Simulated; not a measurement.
**One shape, several levels: triplet CO2**

Wanted: a comparison of 4 runs (UB2PLYP/STO-3G, UPBE/STO-3G, UCCSDT/STO-3G, FCI/STO-3G) of triplet CO2. 

The results are computed with an electronic-structure code.

43 further runs of the same task are left out: 7 that didn't finish, 36 set aside as unsound or not needed.

**Experimental background.**

High-resolution infrared absorption of the gas in a long-path cell gives band centres for ¹²C¹⁶O₂ of 1932.477 ± 0.004 cm⁻¹ (3ν₂) and 2076.890 ± 0.003 cm⁻¹ (ν₁+ν₂), two levels mixed by Fermi resonance [2]. The second lies a few hundredths of a cm⁻¹ above the position calculated in the same paper from earlier constants [2], more than its quoted error but immaterial for electronic structure. In ¹³C¹⁶O₂ the ν₁+ν₂ band is at 2037.093 ± 0.006 cm⁻¹ [2]. Hot bands of ¹²C¹⁶O₂, which are differences between excited levels, lie at 2093.356 ± 0.004 and 2129.769 ± 0.005 cm⁻¹ [2].

Rotational constants of the excited ¹²C¹⁶O₂ levels, for the c and d components of the l-doublets, are 0.390723 and 0.391677 cm⁻¹ (3ν₂) and 0.390377 and 0.391311 cm⁻¹ (ν₁+ν₂) [2]. The c component of ν₁+ν₂ in ¹³C¹⁶O₂ has 0.39004 cm⁻¹ [2], almost unchanged because carbon sits at the centre of mass. None of these is an equilibrium constant.

Coherent Raman spectra taken in a laminar methane/air diffusion flame show the ν₁/2ν₂ Fermi dyad at 1285 and 1388 cm⁻¹, with hot-band peaks at 1265 and 1409 cm⁻¹ [13]. Neither main peak is a pure symmetric stretch; the harmonic frequency falls between them.

Reference works give a C=O length of 1.162 Å from spectroscopy [9], an average dipole polarizability of 2.911 × 10⁻²⁴ cm³ [11] and a proton affinity of 540.5 kJ/mol [12]. For the gas they give a formation enthalpy of −94.1 kcal/mol at 298 K [4], a standard entropy of 213.6 J/(mol K) [14] and a room-temperature Cv of 6.86 cal/(mol K) [5].

Oxygen K-edge energies come from photoion yield, calibrated on X-ray emission of helium-like nitrogen, and carry ±0.04 eV. The main resonance is a barely resolved blend, fitted with O 1s→π* at 535.334 eV and a component tentatively assigned to 3sσ at 535.582 eV [3]. Rydberg peaks follow at 538.487 eV (3pπu) and 539.595 eV (3dπg) [8]. Between them, 538.720 eV is a blend of 3pσu and 3pπu, while 538.908 and 539.197 eV are both assigned to 4sσg with 3pσu [3], so these three test single transitions less sharply.

Complexation energies converted from infrared enthalpies in liquid argon are −19.8 ± 0.8 kJ/mol with trimethylamine, averaged over ¹²CO₂ and ¹³CO₂ [10], and −16.6 ± 0.8 kJ/mol with dimethyl ether, quoted from earlier work [10].

Two-photon photoelectron spectra from an X-ray laser put the double core-hole ionisation potentials at 1173.2 ± 1.6 eV (both holes in one O 1s shell) and 848.6 ± 1.6 eV (one each in O 1s and C 1s) [6]. Electron coincidence measurements place the former 3.75 ± 0.4 eV below its counterpart in CO [7].

The most doubtful value is the change of ¹³C shielding caused by helium at room temperature, 2.47 ± 0.21 ppm mL/mol after subtraction of an estimated bulk susceptibility term [1]. It stands well above the calculation in the same paper [1], by more than the errors given for the two.

Sources

[1] "Weak intermolecular interactions in gas-phase NMR" (2011, arXiv:1107.5261)
[2] "Absorption Bands of Carbon Dioxide From 5.3 to 4.6 Microns" (1963, doi:10.6028/jres.067A.020)
[3] "A new benchmark of soft X-ray transition energies of Ne, CO2, and SF6: paving a pathway towards ppm accuracy" (2022, doi:10.1140/epjd/s10053-022-00355-0)
[4] a printed reference work, on thermochemistry and bonding of p-block element oxides
[5] a printed reference work, on kinetic theory and specific heats of gases
[6] "Experimental Verification of the Chemical Sensitivity of Two-Site Double Core-Hole States Formed by an X-ray FEL" (2012, arXiv:1205.0423)
[7] "Specific chemical bond relaxation unravelled by analysis of shake-up satellites in the oxygen single site double core hole spectrum of CO$_2$" (2021, arXiv:2105.13918)
[8] "A new benchmark of soft X-ray transition energies of Ne, CO$_2$, and SF$_6$: paving a pathway towards ppm accuracy" (2022, arXiv:2203.03725)
[9] a printed reference work, on spectroscopic constants of small gas molecules
[10] "A Combined Experimental/Quantum-Chemical Study of Tetrel, Pnictogen, and Chalcogen Bonds of Linear Triatomic Molecules" (2021, doi:10.3390/molecules26226767)
[11] a printed reference work, on average electric dipole polarizabilities of molecules
[12] a printed reference work, on gas-phase proton affinities of small molecules
[13] "The ro-vibrational $\nu_2$ mode spectrum of methane investigated by ultrabroadband coherent Raman spectroscopy" (2023, arXiv:2307.12740)
[14] a printed reference work, on thermochemical and physical properties of inorganic compounds

The runs below aren't set against these values.

## (1) Starting point

CO2: 3 atoms, total charge 0, spin state triplet. As SMILES of the parent species, `O=C=O`. Geometry: relaxed at PBE0-D4/def2-TZVP. That shape belongs to the parent species and isn't relaxed for this state.

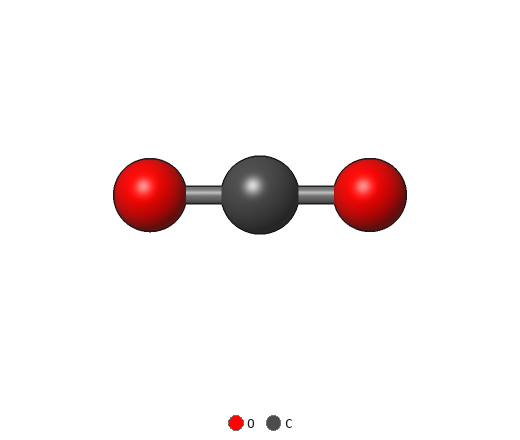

The structure, seen from a chosen angle (oxygen red, carbon dark grey).

## (2) A single-point energy at UB2PLYP/STO-3G (run 1)

File job.yaml:

```yaml
crystal:
  periodic: [false, false, false]
  atoms:
    - {symbol: O, position_ang: [0.371620, -1.091900, 0.088230]}
    - {symbol: C, position_ang: [0.000120, 0.000050, 0.000070]}
    - {symbol: O, position_ang: [-0.371750, 1.091850, -0.088290]}
basis:
  gaussian: {orbitals: STO-3G}
correlation: {frozen_orbitals: {C: 1, O: 1}}
accuracy: high
magnetization: {spin_polarized: true, initial_magnetization: 2}
hamiltonian: {xc: {name: B2PLYP}}
```

Command:

```console
$ dft run job.yaml --threads 1 --pin off --max-ram 3480MiB --events-out events.jsonl --progress --plain --runs-dir runs
```

Output:

```text
Warning: RAYON_NUM_THREADS=1 ignored (pool sized by the plan → 1); use --threads N
Functional definition: B2PLYP
  name "B2PLYP"
  parameter a = 0.53
  parameter c = 0.27
  exchange = (1 - a)*b88_x + a*exact_x
  correlation = (1 - c)*lyp_c + c*(mp2_os + mp2_ss)
252 factors; integrals over basis functions are off by at most 2.2e-8 eV
mean field evaluation 1: about -5044.1805 eV, gradient 1.1e1 eV
mean field evaluation 2: about -5044.2272 eV, gradient 1.1e1 eV
mean field evaluation 4: about -5045.1392 eV, gradient 1.2e0 eV
mean field evaluation 8: about -5045.1675 eV, gradient 1.3e-2 eV
mean field evaluation 16: about -5045.3643 eV, gradient 1.0e0 eV
mean field evaluation 32: about -5045.6639 eV, gradient 6.1e-2 eV
mean field evaluation 64: about -5045.6638 eV, gradient 8.7e-5 eV
mean field evaluation 96: about -5045.5780 eV, gradient 2.2e0 eV
mean field evaluation 128: about -5045.6638 eV, gradient 1.5e-2 eV
mean field -5045.66380189 eV, -185.4247246458 hartree, gradient 9.1e-12 eV, S^2 2.001803; 6 other end points of the search recorded, 0 dependent functions left out
3 core orbitals not correlated: weight in the atoms' cores, before any rotation towards them, 1.000 or more for the frozen orbitals, at most 0.000 for the correlated occupied ones
reference -5045.66381208 eV, -185.4247250202 hartree; 9, 7 occupied and 3, 5 virtual orbitals, 252 factors
second order -4.25795876 eV of doubles, -0.00000000 eV of singles
Total energy: -5046.81346095 eV, -185.4669738368 hartree
```

It took 33 s on 1 thread of Intel Xeon Platinum 8488C (Sapphire Rapids), shared host; peak memory 0.12 GiB.

## (3) A single-point energy at UPBE/STO-3G (run 2)

File input.yaml:

```yaml
crystal:
  periodic: [false, false, false]
  atoms:
    - {symbol: O, position_ang: [0.371620, -1.091900, 0.088230]}
    - {symbol: C, position_ang: [0.000120, 0.000050, 0.000070]}
    - {symbol: O, position_ang: [-0.371750, 1.091850, -0.088290]}
basis:
  gaussian:
    orbitals: STO-3G
magnetization:
  spin_polarized: true
  initial_magnetization: 2
hamiltonian:
  xc: pbe
accuracy: high
```

Command:

```console
$ dft run input.yaml --threads 1 --pin off --max-ram 3480MiB --events-out events.jsonl --progress --plain --runs-dir runs
```

Output:

```text
Warning: RAYON_NUM_THREADS=1 ignored (pool sized by the plan → 1); use --threads N
Functional definition: PBE
  name "PBE"
  parameter kappa = 0.804
  parameter beta = 0.06672455060314922
  exchange = pbe_x(kappa = kappa, mu = beta*pi^2/3)
  correlation = pbe_c(beta = beta)
252 factors; integrals over basis functions are off by at most 2.2e-8 eV
mean field evaluation 1: about -5047.3987 eV, gradient 5.1e0 eV
mean field evaluation 2: about -5047.2291 eV, gradient 7.4e0 eV
mean field evaluation 4: about -5047.5239 eV, gradient 2.3e0 eV
mean field evaluation 8: about -5048.2460 eV, gradient 1.0e0 eV
mean field evaluation 16: about -5048.2812 eV, gradient 7.6e-4 eV
mean field evaluation 32: about -5048.2812 eV, gradient 7.2e-4 eV
mean field evaluation 64: about -5048.2811 eV, gradient 1.9e-4 eV
mean field evaluation 96: about -5048.2469 eV, gradient 1.3e0 eV
mean field evaluation 128: about -5047.6904 eV, gradient 7.8e-1 eV
mean field evaluation 160: about -5048.2817 eV, gradient 7.5e-3 eV
mean field evaluation 192: about -5048.1680 eV, gradient 8.9e-1 eV
mean field evaluation 224: about -5048.2812 eV, gradient 7.6e-4 eV
mean field -5048.28114867 eV, -185.5209103657 hartree, gradient 2.3e-9 eV, S^2 2.000568; 13 other end points of the search recorded, 0 dependent functions left out
reference -5048.28114951 eV, -185.5209103966 hartree; 12, 10 occupied and 3, 5 virtual orbitals, 252 factors
Total energy: -5048.28114951 eV, -185.5209103966 hartree
```

Wall time 34 s (1 thread of Intel Xeon Platinum 8488C (Sapphire Rapids), shared host); peak memory 0.11 GiB.

Run 3 isn't shown in full; the table further down has it.

## (4) The energy at FCI/STO-3G (run 4)

File job.yaml:

```yaml
crystal:
  periodic: [false, false, false]
  atoms:
    - {symbol: O, position_ang: [0.371620, -1.091900, 0.088230]}
    - {symbol: C, position_ang: [0.000120, 0.000050, 0.000070]}
    - {symbol: O, position_ang: [-0.371750, 1.091850, -0.088290]}
basis:
  gaussian:
    orbitals: STO-3G
magnetization:
  spin_polarized: true
  initial_magnetization: 2
correlation:
  method: fci
  frozen_orbitals: {C: 1, O: 1}
accuracy: high
```

Command:

```console
$ dft run job.yaml --threads 1 --pin off --max-ram 3480MiB --events-out events.jsonl --progress --plain --runs-dir runs
```

Output:

```text
Warning: RAYON_NUM_THREADS=1 ignored (pool sized by the plan → 1); use --threads N
Functional definition: HF
  name "HF"
  exchange = exact_x
  correlation = 0
252 factors; integrals over basis functions are off by at most 2.2e-8 eV
mean field evaluation 1: about -5027.7823 eV, gradient 1.4e1 eV
mean field evaluation 2: about -5027.8932 eV, gradient 1.4e1 eV
mean field evaluation 4: about -5029.6641 eV, gradient 2.5e0 eV
mean field evaluation 8: about -5029.7962 eV, gradient 4.8e-5 eV
mean field evaluation 16: about -5029.8392 eV, gradient 4.8e-1 eV
mean field evaluation 32: about -5030.0748 eV, gradient 2.3e-2 eV
mean field evaluation 64: about -5030.0748 eV, gradient 8.4e-5 eV
mean field evaluation 96: about -5029.7970 eV, gradient 5.1e-5 eV
mean field evaluation 128: about -5030.0800 eV, gradient 6.1e-2 eV
mean field evaluation 160: about -5030.0748 eV, gradient 5.7e-5 eV
mean field evaluation 192: about -5030.0758 eV, gradient 2.2e-2 eV
mean field evaluation 224: about -5029.7834 eV, gradient 1.1e0 eV
mean field evaluation 256: about -5030.0748 eV, gradient 1.3e-7 eV
mean field -5030.07484448 eV, -184.8518410275 hartree, gradient 1.6e-10 eV, S^2 2.003473; 15 other end points of the search recorded, 0 dependent functions left out
determinant -5030.07484448 eV, -184.8518410275 hartree, with singles and doubles -5033.71446781 eV, -184.9855947177 hartree
determinant -5029.79424697 eV, -184.8415292593 hartree, with singles and doubles -5033.35575745 eV, -184.9724123554 hartree
determinant -5030.07484448 eV, -184.8518410275 hartree, with singles and doubles -5033.73113325 eV, -184.9862071616 hartree
determinant -5029.79424697 eV, -184.8415292593 hartree, with singles and doubles -5033.35793420 eV, -184.9724923493 hartree
3 core orbitals not correlated: weight in the atoms' cores, before any rotation towards them, 1.000 or more for the frozen orbitals, at most 0.000 for the correlated occupied ones
reference -5030.03214159 eV, -184.8502717251 hartree; 9, 7 occupied and 3, 5 virtual orbitals, 252 factors
state -5034.13213083 eV, -185.0009435508 hartree
Total energy: -5034.13213083 eV, -185.0009435508 hartree
```

Run time: 1.7 s. Hardware: 1 thread of Intel Xeon Platinum 8488C (Sapphire Rapids), shared host.

## (5) Overview of the runs

```
run           level  frozen core orbitals  energy (Eh)   ⟨S²⟩  wall time
  1  UB2PLYP/STO-3G                     3  -185.466974  2.002       33 s
  2     UPBE/STO-3G                     –  -185.520910  2.001       34 s
  3   UCCSDT/STO-3G                     3  -184.999187  2.003      1.9 s
  4      FCI/STO-3G                     3  -185.000944      –      1.7 s
```

## (6) Results

| quantity | value |
| --- | --- |
| run 4: total energy | -185.00094 Eh |
| run 4: correlation energy (3 core orbitals frozen) | -150.7 mEh |

**Reading.** Against full CI in this basis: UCCSDT +1.8 mEh. Totals of different functionals can't be ranked against each other. In runs 1, 2, 3, 4 the basis is minimal, so the values are rough. All runs together took 70 s, the longest 34 s.
